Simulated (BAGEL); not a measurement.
# C3H5N (propanenitrile): RI-MP2/def2-SVPD (density fitting with cc-pvqz-jkfit)

Aim: the energy change on altering one bond length of C3H5N (propanenitrile) at RI-MP2/def2-SVPD (density fitting with cc-pvqz-jkfit), from 2 runs. 

The calculation is run with BAGEL 1.2.2.

**What is known from experiment.**

Ethyl cyanide is an asymmetric top close to the prolate limit [1]. For the parent isotopologue in its ground vibrational state, rotational spectroscopy gives A = 27663.68206 ± 0.00052 MHz, B = 4714.187784 ± 0.000080 MHz and C = 4235.085063 ± 0.000074 MHz, quoted from earlier work [1].

Three species carrying two ¹³C atoms were measured by submillimetre spectroscopy on enriched gas at room temperature and about 10 Pa [1]. Their ground-state constants A, B and C, rounded to 0.001 MHz, are:

- CH₃¹³CH₂¹³CN: 27021.859, 4673.124 and 4186.642 MHz [1]
- ¹³CH₃CH₂¹³CN: 27314.275, 4572.984 and 4112.859 MHz [1]
- ¹³CH₃¹³CH₂CN: 26713.800, 4584.330 and 4107.934 MHz [1]

The standard deviations for these three species are below 0.0003 MHz for A and below 0.00004 MHz for B and C [1]. All four sets refer to Watson's S reduction in the Iʳ representation [1]. Relative to the parent, A falls by 349.407 MHz in ¹³CH₃CH₂¹³CN and by 949.882 MHz in ¹³CH₃¹³CH₂CN; such differences test a computed geometry with much of the vibrational contribution cancelled.

The constants themselves are averages over zero-point motion. They generally lie below those of the static equilibrium structure, by roughly 1 % or less, which is still far more than the experimental uncertainty.

The dipole moment of the parent species has components of 3.816 ± 0.003 D along the a inertial axis and 1.235 ± 0.001 D along the b axis, both quoted from earlier work [1]. The large moment is attributed to the cyano group [1]. A compiled total moment of 4.02 D [3] agrees with the vector sum of these components to about 0.01 D.

The compiled standard enthalpy of formation of the gas is 51.7 kJ/mol [2]. For breaking the CH₃–CH₂CN bond, a compiled enthalpy at 298 K is 336.4 ± 4.2 kJ/mol [4]; this is an older value, and later work is somewhat higher. Loss of zero-point energy on dissociation, only partly offset by thermal terms, places the bond enthalpy roughly 30 kJ/mol below the purely electronic dissociation energy.

Sources

[1] "Spectroscopic study and astronomical detection of doubly 13C-substituted ethyl cyanide" (2016, arXiv:1604.03256)
[2] a printed reference work, on standard thermodynamic properties of chemical substances
[3] a printed reference work, on electric dipole moments of carbon-containing molecules
[4] a printed reference work, on bond dissociation energies of polyatomic molecules

This is context; the session makes no direct comparison.

### Step 1. Starting point

C3H5N has 9 atoms, charge 0, and is taken as a singlet. As SMILES, `CCC#N`. The shape is that of a PBE0-D4/def2-TZVP optimisation.

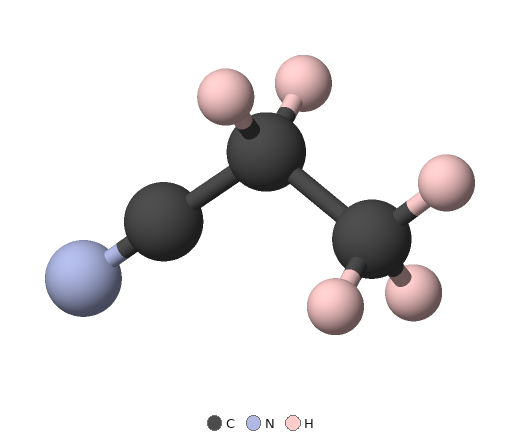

Viewed from a chosen angle; carbon dark grey, nitrogen light blue, hydrogen pink.

### Step 2. A single-point energy at RI-MP2/def2-SVPD (density fitting with cc-pvqz-jkfit)

mp2.json reads:

```json
{ "bagel": [

{
  "title": "molecule",
  "basis": "def2-svpd.json",
  "df_basis": "cc-pvqz-jkfit",
  "angstrom": true,
  "geometry": [
    { "atom": "C", "xyz": [   -0.406530,    0.827960,   -0.438170 ] },
    { "atom": "C", "xyz": [   -0.117130,   -0.318420,    0.526230 ] },
    { "atom": "C", "xyz": [    0.980750,   -1.159530,    0.075140 ] },
    { "atom": "N", "xyz": [    1.850440,   -1.812720,   -0.296990 ] },
    { "atom": "H", "xyz": [   -0.677880,    0.448780,   -1.424000 ] },
    { "atom": "H", "xyz": [   -1.233850,    1.430130,   -0.060230 ] },
    { "atom": "H", "xyz": [    0.466080,    1.472300,   -0.550620 ] },
    { "atom": "H", "xyz": [   -0.999220,   -0.953050,    0.650040 ] },
    { "atom": "H", "xyz": [    0.137320,    0.064530,    1.518590 ] }
  ]
},
{
  "title": "hf"
},
{
  "title": "mp2",
  "ncore": 4
}

]}
```

The basis set def2-SVPD is read from a file made from the Basis Set Exchange's data (not shown).

Run with:

```console
$ BAGEL_NUM_THREADS=1 BAGEL mp2.json > mp2.out
```

The log of the run:

```text
* using 1 threads per process

  ===============================================================
  ===============================================================

  *** Geometry ***

  { "atom" : "C", "xyz" : [     -0.768230,      1.564618,     -0.828021 ] },
  { "atom" : "C", "xyz" : [     -0.221344,     -0.601727,      0.994431 ] },
  { "atom" : "C", "xyz" : [      1.853349,     -2.191194,      0.141994 ] },
  { "atom" : "N", "xyz" : [      3.496825,     -3.425544,     -0.561230 ] },
  { "atom" : "H", "xyz" : [     -1.281008,      0.848071,     -2.690970 ] },
  { "atom" : "H", "xyz" : [     -2.331639,      2.702554,     -0.113818 ] },
  { "atom" : "H", "xyz" : [      0.880764,      2.782244,     -1.040521 ] },
  { "atom" : "H", "xyz" : [     -1.888252,     -1.801003,      1.228398 ] },
  { "atom" : "H", "xyz" : [      0.259497,      0.121944,      2.869719 ] },

  Number of auxiliary basis functions:      679

  Since a DF basis is specified, we compute 2- and 3-index integrals:
    o Being stored without compression. Storage requirement is 0.078 GB

  Number of basis functions:      120
  Number of electrons      :       30

    * METHOD: MOLECULE                             0.45

  *** RHF ***

  === Nuclear Repulsion ===
   103.3563791315

      * DIIS with orbital gradients will be used.

  === RHF iteration (def2-svpd.json) ===
      0       -170.66406821          0.01427122           0.10
      1       -170.77923365          0.00952490           0.10
      2       -170.83336706          0.00260148           0.10
      3       -170.83764244          0.00087742           0.10
      4       -170.83816470          0.00011966           0.10
      5       -170.83818145          0.00003800           0.10
      6       -170.83818321          0.00001377           0.10
      7       -170.83818345          0.00000394           0.10
      8       -170.83818347          0.00000240           0.10
      9       -170.83818348          0.00000123           0.10
     10       -170.83818348          0.00000058           0.10
     11       -170.83818348          0.00000025           0.10
     12       -170.83818348          0.00000006           0.10
     13       -170.83818348          0.00000002           0.10
     14       -170.83818348          0.00000001           0.10
    * SCF iteration converged.

    * Permanent dipole moment:
           (    1.272092,    -1.023271,    -0.465244) a.u.

    * METHOD: HF                                   1.66

  *** RHF ***

  === Nuclear Repulsion ===
   103.3563791315

      * DIIS with orbital gradients will be used.

  === RHF iteration (def2-svpd.json) ===
      0       -170.83818348          0.00000001           0.09
    * SCF iteration converged.

    * Permanent dipole moment:
           (    1.272092,    -1.023270,    -0.465244) a.u.

  === DF-MP2 calculation ===

    * freezing 4 orbitals
    * 3-index integral transformation done
    * assembly done

      MP2 correlation energy:   -0.5879117851      0.09

      MP2 total energy:       -171.4260952690

    * METHOD: MP2                                  0.30

  ===============================================================
```

Wall time 2.6 s (1 thread of Arm Neoverse V2, shared host); peak memory 0.19 GiB.

### Step 3. The distorted shape, same level

calc.json reads:

```json
{ "bagel": [

{
  "title": "molecule",
  "basis": "def2-svpd.json",
  "df_basis": "cc-pvqz-jkfit",
  "angstrom": true,
  "geometry": [
    { "atom": "C", "xyz": [   -0.449931,    0.999881,   -0.582800 ] },
    { "atom": "C", "xyz": [   -0.117130,   -0.318420,    0.526230 ] },
    { "atom": "C", "xyz": [    0.980750,   -1.159530,    0.075140 ] },
    { "atom": "N", "xyz": [    1.850440,   -1.812720,   -0.296990 ] },
    { "atom": "H", "xyz": [   -0.721281,    0.620701,   -1.568630 ] },
    { "atom": "H", "xyz": [   -1.277251,    1.602051,   -0.204860 ] },
    { "atom": "H", "xyz": [    0.422679,    1.644221,   -0.695250 ] },
    { "atom": "H", "xyz": [   -0.999220,   -0.953050,    0.650040 ] },
    { "atom": "H", "xyz": [    0.137320,    0.064530,    1.518590 ] }
  ]
},
{
  "title": "hf"
},
{
  "title": "mp2",
  "ncore": 4
}

]}
```

The basis set def2-SVPD is read from a file made from the Basis Set Exchange's data (not shown).

Run with:

```console
$ BAGEL_NUM_THREADS=1 BAGEL calc.json > calc.out
```

The log of the run:

```text
* using 1 threads per process

  ===============================================================
  ===============================================================

  *** Geometry ***

  { "atom" : "C", "xyz" : [     -0.850246,      1.889501,     -1.101332 ] },
  { "atom" : "C", "xyz" : [     -0.221344,     -0.601727,      0.994431 ] },
  { "atom" : "C", "xyz" : [      1.853349,     -2.191194,      0.141994 ] },
  { "atom" : "N", "xyz" : [      3.496825,     -3.425544,     -0.561230 ] },
  { "atom" : "H", "xyz" : [     -1.363024,      1.172955,     -2.964281 ] },
  { "atom" : "H", "xyz" : [     -2.413655,      3.027438,     -0.387129 ] },
  { "atom" : "H", "xyz" : [      0.798748,      3.107127,     -1.313832 ] },
  { "atom" : "H", "xyz" : [     -1.888252,     -1.801003,      1.228398 ] },
  { "atom" : "H", "xyz" : [      0.259497,      0.121944,      2.869719 ] },

  Number of auxiliary basis functions:      679

  Since a DF basis is specified, we compute 2- and 3-index integrals:
    o Being stored without compression. Storage requirement is 0.078 GB

  Number of basis functions:      120
  Number of electrons      :       30

    * METHOD: MOLECULE                             0.44

  *** RHF ***

  === Nuclear Repulsion ===
    99.8222069330

      * DIIS with orbital gradients will be used.

  === RHF iteration (def2-svpd.json) ===
      0       -170.65086713          0.01380912           0.10
      1       -170.75548346          0.00979974           0.10
      2       -170.81391357          0.00245137           0.10
      3       -170.81796631          0.00071482           0.10
      4       -170.81834881          0.00011443           0.10
      5       -170.81836436          0.00003760           0.10
      6       -170.81836604          0.00001427           0.10
      7       -170.81836629          0.00000453           0.10
      8       -170.81836632          0.00000288           0.10
      9       -170.81836633          0.00000135           0.10
     10       -170.81836633          0.00000067           0.10
     11       -170.81836633          0.00000028           0.10
     12       -170.81836634          0.00000008           0.10
     13       -170.81836634          0.00000003           0.10
     14       -170.81836634          0.00000001           0.10
     15       -170.81836634          0.00000001           0.10
    * SCF iteration converged.

    * Permanent dipole moment:
           (    1.292064,    -1.086889,    -0.416841) a.u.

    * METHOD: HF                                   1.75

  *** RHF ***

  === Nuclear Repulsion ===
    99.8222069330

      * DIIS with orbital gradients will be used.

  === RHF iteration (def2-svpd.json) ===
      0       -170.81836634          0.00000001           0.09
    * SCF iteration converged.

    * Permanent dipole moment:
           (    1.292064,    -1.086889,    -0.416841) a.u.

  === DF-MP2 calculation ===

    * freezing 4 orbitals
    * 3-index integral transformation done
    * assembly done

      MP2 correlation energy:   -0.5894590481      0.09

      MP2 total energy:       -171.4078253831

    * METHOD: MP2                                  0.30

  ===============================================================
```

Run time: 2.7 s. Hardware: 1 thread of Arm Neoverse V2, shared host; peak memory 0.19 GiB.

### Step 4. Outcome

Level: RI-MP2/def2-SVPD (density fitting with cc-pvqz-jkfit), 4 core orbitals frozen.

| quantity | value |
| --- | --- |
| first shape: total energy | -171.42610 Eh |
| first shape: correlation energy (4 core orbitals frozen) | -587.9 mEh |
| distorted shape: total energy | -171.40783 Eh |
| distorted shape: correlation energy (4 core orbitals frozen) | -589.5 mEh |
| energy change with the C1–C2 bond stretched from 1.526 to 1.755 Å | 0.497 eV |

**Reading.** With the C1–C2 bond stretched from 1.526 to 1.755 Å the energy rises by 0.50 eV (11.5 kcal/mol). The first shape isn't relaxed at this level, so the change isn't measured from a minimum.
